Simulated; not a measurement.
# C2H4O: vertical and adiabatic energies of changing the electron count from a Python script

A script is to give vertical and adiabatic energies of changing the electron count; the system is C2H4O.

All numbers are computed with an electronic-structure code through its Python package. Level of theory: PBE/cc-pVDZ.

**Measured values to compare with.**

Acetaldehyde has been measured as a gas and as a molecule held in cold ices. Rotational constants have been determined for the doubly deuterated species CHD₂CHO in its ground vibrational state, by millimetre and submillimetre spectroscopy of low-pressure gas at room temperature. For the Out configuration, of $C_1$ symmetry, $A = 45141.6390(39)$, $B = 9176.20044(90)$ and $C = 8187.14615(81)$ MHz; for the higher-energy In configuration, of $C_s$ symmetry, $A = 47940.4115(57)$, $B = 8778.6906(14)$ and $C = 8175.0645(13)$ MHz [1].

In the singly deuterated species CH₂DCHO, the Out configuration lies above the In configuration by $15.55866(4)$ cm$^{-1}$, a value quoted from earlier work [1]. This is purely a difference in zero-point energy: a static calculation gives the two configurations the same energy.

The infrared bands come from ices, so the surroundings may shift them from their gas-phase positions. The C=O stretch lies at $1732.2$ cm$^{-1}$ in CO ice at 15 K [2], and at $1728$ cm$^{-1}$ for acetaldehyde formed in ultraviolet-irradiated CO:CH₄ ice, where a contribution from formaldehyde was assumed to be absent because none was seen on desorption [4]. In CH₃CH¹⁸O, formed in a reactive ice at 10 K, it lies at $1677$ cm$^{-1}$ [3], mainly because of the heavier oxygen.

The band of the symmetric CH₃ deformation mixed with CH wagging is at $1349.4$ cm$^{-1}$ in CO ice at 15 K [2]. In CH₃CH¹⁸O the CH₃ deformation is at $1351$ cm$^{-1}$ and the C–C stretch at $1133$ cm$^{-1}$, both within 1 cm$^{-1}$ of their positions in the main isotopologue [3].

In photoionisation mass spectrometry of the gas formed during CO₂ hydrogenation over activated CuFeO₂, the signal at $m/z = 44$ has an inflection at a photon energy of $10.25$ eV, assigned to acetaldehyde after other species of that mass were excluded [5]. The inflection served to identify the molecule and is not a precise ionisation energy.

Sources

[1] "Millimetre and sub-millimetre spectroscopy of doubly deuterated acetaldehyde (CHD2CHO) and first detection towards IRAS 16293-2422" (2023, arXiv:2301.06315)
[2] "Infrared spectra of complex organic molecules in astronomically relevant ice matrices. I. Acetaldehyde, ethanol, and dimethyl ether" (2017, arXiv:1712.04796)
[3] "Formation of complex molecules in translucent clouds: Acetaldehyde, vinyl alcohol, ketene, and ethanol via nonenergetic processing of C2H2 ice" (2020, arXiv:2002.06971)
[4] "Formation of NH2CHO and CH3CHO upon UV photoprocessing of interstellar ice analogs" (2020, arXiv:2004.01151)
[5] "Ambient-pressure hydrogenation of CO2 into long-chain olefins" (2022, doi:10.1038/s41467-022-29971-5)

Compared below:

“Study of the Synchrotron Photoionization Oxidation of Alpha-Angelica Lactone (AAL) Initiated by O(3P) at 298, 550, and 700 K”, 2021, pmc:8271512 reports, for the gas of C2H4O: ionisation energy 10.18 ± 0.05 eV (adiabatic).

A printed reference work, data compilation reports, for the gas of C2H4O: rotational constant 0.339 cm⁻¹.

How close the calculation comes is told below.

## (1) Starting point

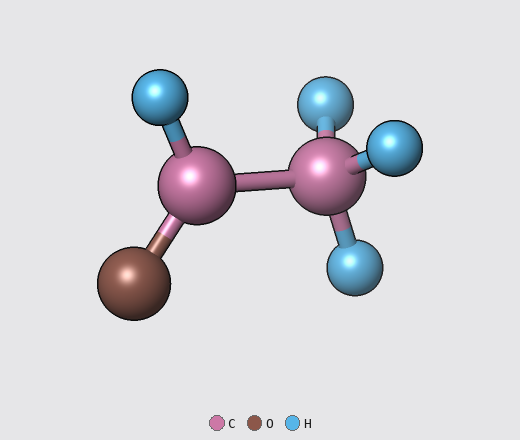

The starting structure, viewed from a chosen angle; carbon pink, oxygen brown, hydrogen blue.

The script holds or builds the structure itself.

## (2) The code

The input, c2h4o.py:

```python
'''How C2H4O relaxes after losing an electron.'''

import dft as az
import numpy as np

geometry_ang = [
    ('C', (-0.6262, -0.0208, -0.1759)),
    ('C', (0.814, 0.033, 0.2312)),
    ('O', (1.6034, -0.8874, 0.0468)),
    ('H', (-0.8279, 0.7863, -0.884)),
    ('H', (-1.2531, 0.1022, 0.7103)),
    ('H', (-0.8471, -0.9817, -0.647)),
    ('H', (1.1369, 0.9684, 0.7186)),
]
geometry = az.Crystal.molecule()
for symbol, xyz in geometry_ang:
    geometry = geometry.atom(symbol, xyz)

calc = (
    geometry.calculation()
    .basis(gaussian='cc-pVDZ')
    .functional('pbe')
    .scf(lower_state_search='off')
)
symbols = [site.symbol for site in geometry.cartesian_sites]
start = np.array([site.position_ang for site in geometry.cartesian_sites], dtype=float)
rep = calc.relax(force_tolerance=0.01, max_steps=100).run(threads=1).report
end = np.array(rep['positions_ang'])

minimum = az.Crystal.molecule()
for symbol, place in zip(symbols, end):
    minimum = minimum.atom(symbol, place.tolist())
ion = (
    minimum.calculation()
    .basis(gaussian='cc-pVDZ')
    .functional('pbe')
    .scf(lower_state_search='off')
    .charge(1)
    .spin('collinear', total=1)
)
vertical = ion.run(threads=1).report
settled = ion.relax(force_tolerance=0.01, max_steps=80).run(threads=1).report
print(f'vertical ionisation energy   {vertical["free_energy_ev"] - rep["free_energy_ev"]:.3f} eV')
print(f'adiabatic, no zero point     {settled["free_energy_ev"] - rep["free_energy_ev"]:.3f} eV')
print(f'relaxation energy of the ion {vertical["free_energy_ev"] - settled["free_energy_ev"]:.3f} eV')
ionised = np.array(settled['positions_ang'])
print('final positions (A) and the move of each atom')
for symbol, xyz, old in zip(symbols, ionised, end):
    print(f'{symbol:2s} {xyz[0]:10.5f} {xyz[1]:10.5f} {xyz[2]:10.5f}   {np.linalg.norm(xyz - old):7.4f}')
```

## (3) Running it

Run with:

```
$ python c2h4o.py
```

Log:

```text
vertical ionisation energy   9.809 eV
adiabatic, no zero point     9.761 eV
relaxation energy of the ion 0.048 eV
final positions (A) and the move of each atom
C    -0.65411   -0.05179   -0.19662    0.0388
C     0.79712    0.01165    0.21756    0.0322
O     1.63003   -0.84971    0.06985    0.0410
H    -0.81355    0.81735   -0.87499    0.0339
H    -1.24219    0.12797    0.73228    0.0339
H    -0.87542   -1.02356   -0.67247    0.0275
H     1.15812    0.96809    0.72439    0.0222
```

Wall time 15 s (1 thread of Arm Neoverse V1, shared host); peak memory 0.18 GiB.

## (4) What each run gave

The 3 runs, in the order started:

```
run   kind of run            system  unpaired or total moment  energy (eV)  <S²>  SCF cycles in all  CPU time (s)
  1    relaxation             C2H4O                   not set   -4181.0049  0.00                 38           3.6
  2  single point  C2H4O, charge +1                         1   -4171.1959  0.75                 21           1.2
  3    relaxation  C2H4O, charge +1                         1   -4171.2443  0.75                 62           9.6
```

Totals carry meaning only in balanced differences at one level of theory.

## (5) The relaxation of run 1, step by step

Step by step:

| step | E - E(step 1) (eV) | largest force component (eV/Å) |
| --- | --- | --- |
| 1 | 0.0000 | 1.2987 |
| 2 | -0.0358 | 0.4961 |
| 3 | -0.0411 | 0.0189 |
| 4 | -0.0412 | 0.0094 |

Step 1 is the start.

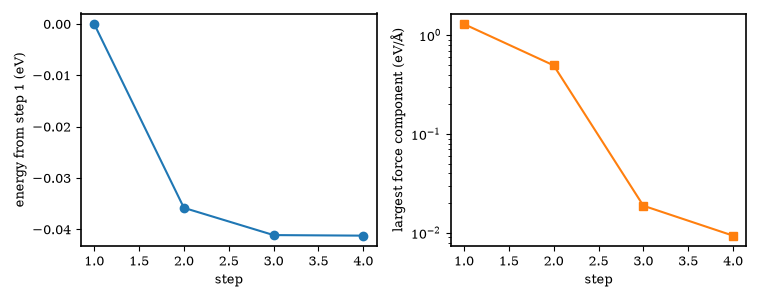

Energy and largest force along the relaxation.

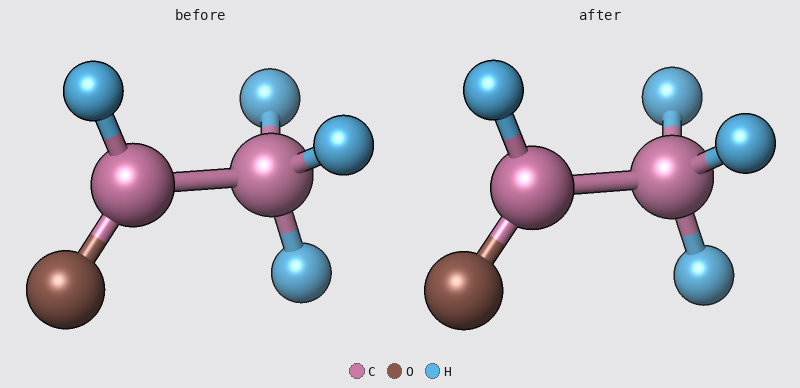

Before and after, at one scale. The change is too small to see at this scale.

Before: Bond lengths: C1–C2 1.498 Å, C2–O3 1.226 Å, C1–H4 1.092 Å, C1–H5 1.092 Å, C1–H6 1.093 Å, C2–H7 1.103 Å. Angles: C1–C2–O3 123.4°, C1–C2–H7 115.6°, O3–C2–H7 121.0°, C2–C1–H4 109.1°, C2–C1–H5 109.1°, C2–C1–H6 110.1°, H4–C1–H5 109.7°, H4–C1–H6 109.4°, H5–C1–H6 109.4°.

After: Bond lengths: C1–C2 1.508 Å, C2–O3 1.218 Å, C1–H4 1.112 Å, C1–H5 1.112 Å, C1–H6 1.106 Å, C2–H7 1.135 Å. Angles: C1–C2–O3 124.9°, C1–C2–H7 114.3°, O3–C2–H7 120.8°, C2–C1–H4 109.7°, C2–C1–H5 109.7°, C2–C1–H6 110.8°, H4–C1–H5 106.1°, H4–C1–H6 110.2°, H5–C1–H6 110.2°.

## (6) Path of the relaxation of run 3

The steps of the relaxation:

```
step  E - E(step 1) (eV)  largest force component (eV/Å)
   1              0.0000                          0.7943
   2             -0.0398                          0.3422
   3             -0.0470                          0.0813
   4             -0.0476                          0.0892
   5             -0.0481                          0.0701
   6             -0.0483                          0.0110
   7             -0.0483                          0.0072
```

Step 1 is the start.

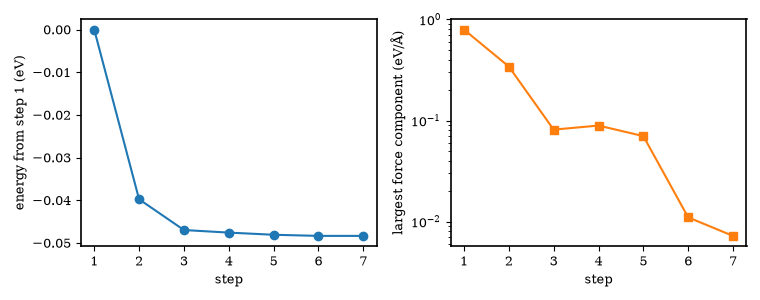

Energy and largest force along the relaxation.

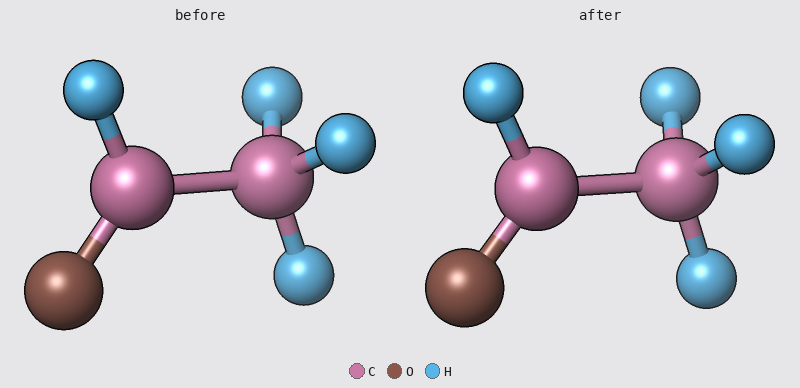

The structure before (left) and after (right) the relaxation, drawn at the same scale.

Before: Bond lengths: C1–C2 1.508 Å, C2–O3 1.218 Å, C1–H4 1.112 Å, C1–H5 1.112 Å, C1–H6 1.106 Å, C2–H7 1.135 Å. Angles: C1–C2–O3 124.9°, C1–C2–H7 114.3°, O3–C2–H7 120.8°, C2–C1–H4 109.7°, C2–C1–H5 109.7°, C2–C1–H6 110.8°, H4–C1–H5 106.1°, H4–C1–H6 110.2°, H5–C1–H6 110.2°.

After: Bond lengths: C1–C2 1.511 Å, C2–O3 1.207 Å, C1–H4 1.114 Å, C1–H5 1.114 Å, C1–H6 1.104 Å, C2–H7 1.141 Å. Angles: C1–C2–O3 126.8°, C1–C2–H7 117.4°, O3–C2–H7 115.7°, C2–C1–H4 105.8°, C2–C1–H5 105.8°, C2–C1–H6 110.3°, H4–C1–H5 107.8°, H4–C1–H6 113.3°, H5–C1–H6 113.3°.

## (7) Outcome

| quantity | value |
| --- | --- |
| vertical ionisation energy | 9.809 eV |
| adiabatic ionisation energy, no zero point | 9.761 eV |
| runs compared | 3 |

The ionisation energy is a difference of two total energies at the neutral geometry; letting the ion relax lowers it by 0.05 eV. Measured ionisation energy of C2H4O: 10.18 eV (“Study of the Synchrotron Photoionization Oxidation of Alpha-Angelica Lactone (AAL) Initiated by O(3P) at 298, 550, and 700 K”, 2021, pmc:8271512). This calculation gives 9.76 eV (-4.1 %). 2 values of this kind are on record (10.18 to 10.25 eV); this one was drawn at random among those near the lowest, those with a stated uncertainty first. In CPU time, run 3 cost about 8.3 times as much as run 2. The relaxed geometry gives a rotational constant B of 0.33353 cm⁻¹ for the commonest isotopes; measured is 0.339 cm⁻¹ (a printed reference work, data compilation), a miss of -1.6 %. Ground-state constants hold zero-point motion. Run 1: After 3 moves the largest shift is 0.029 Å. Run 3: After 6 moves the largest shift is 0.041 Å, of atom 3 (O). The energies are electronic: no zero-point or thermal terms, and the basis set is short of its limit. The product may relax into another structure. Each relaxation finds its nearest minimum, which needn't be the lowest.
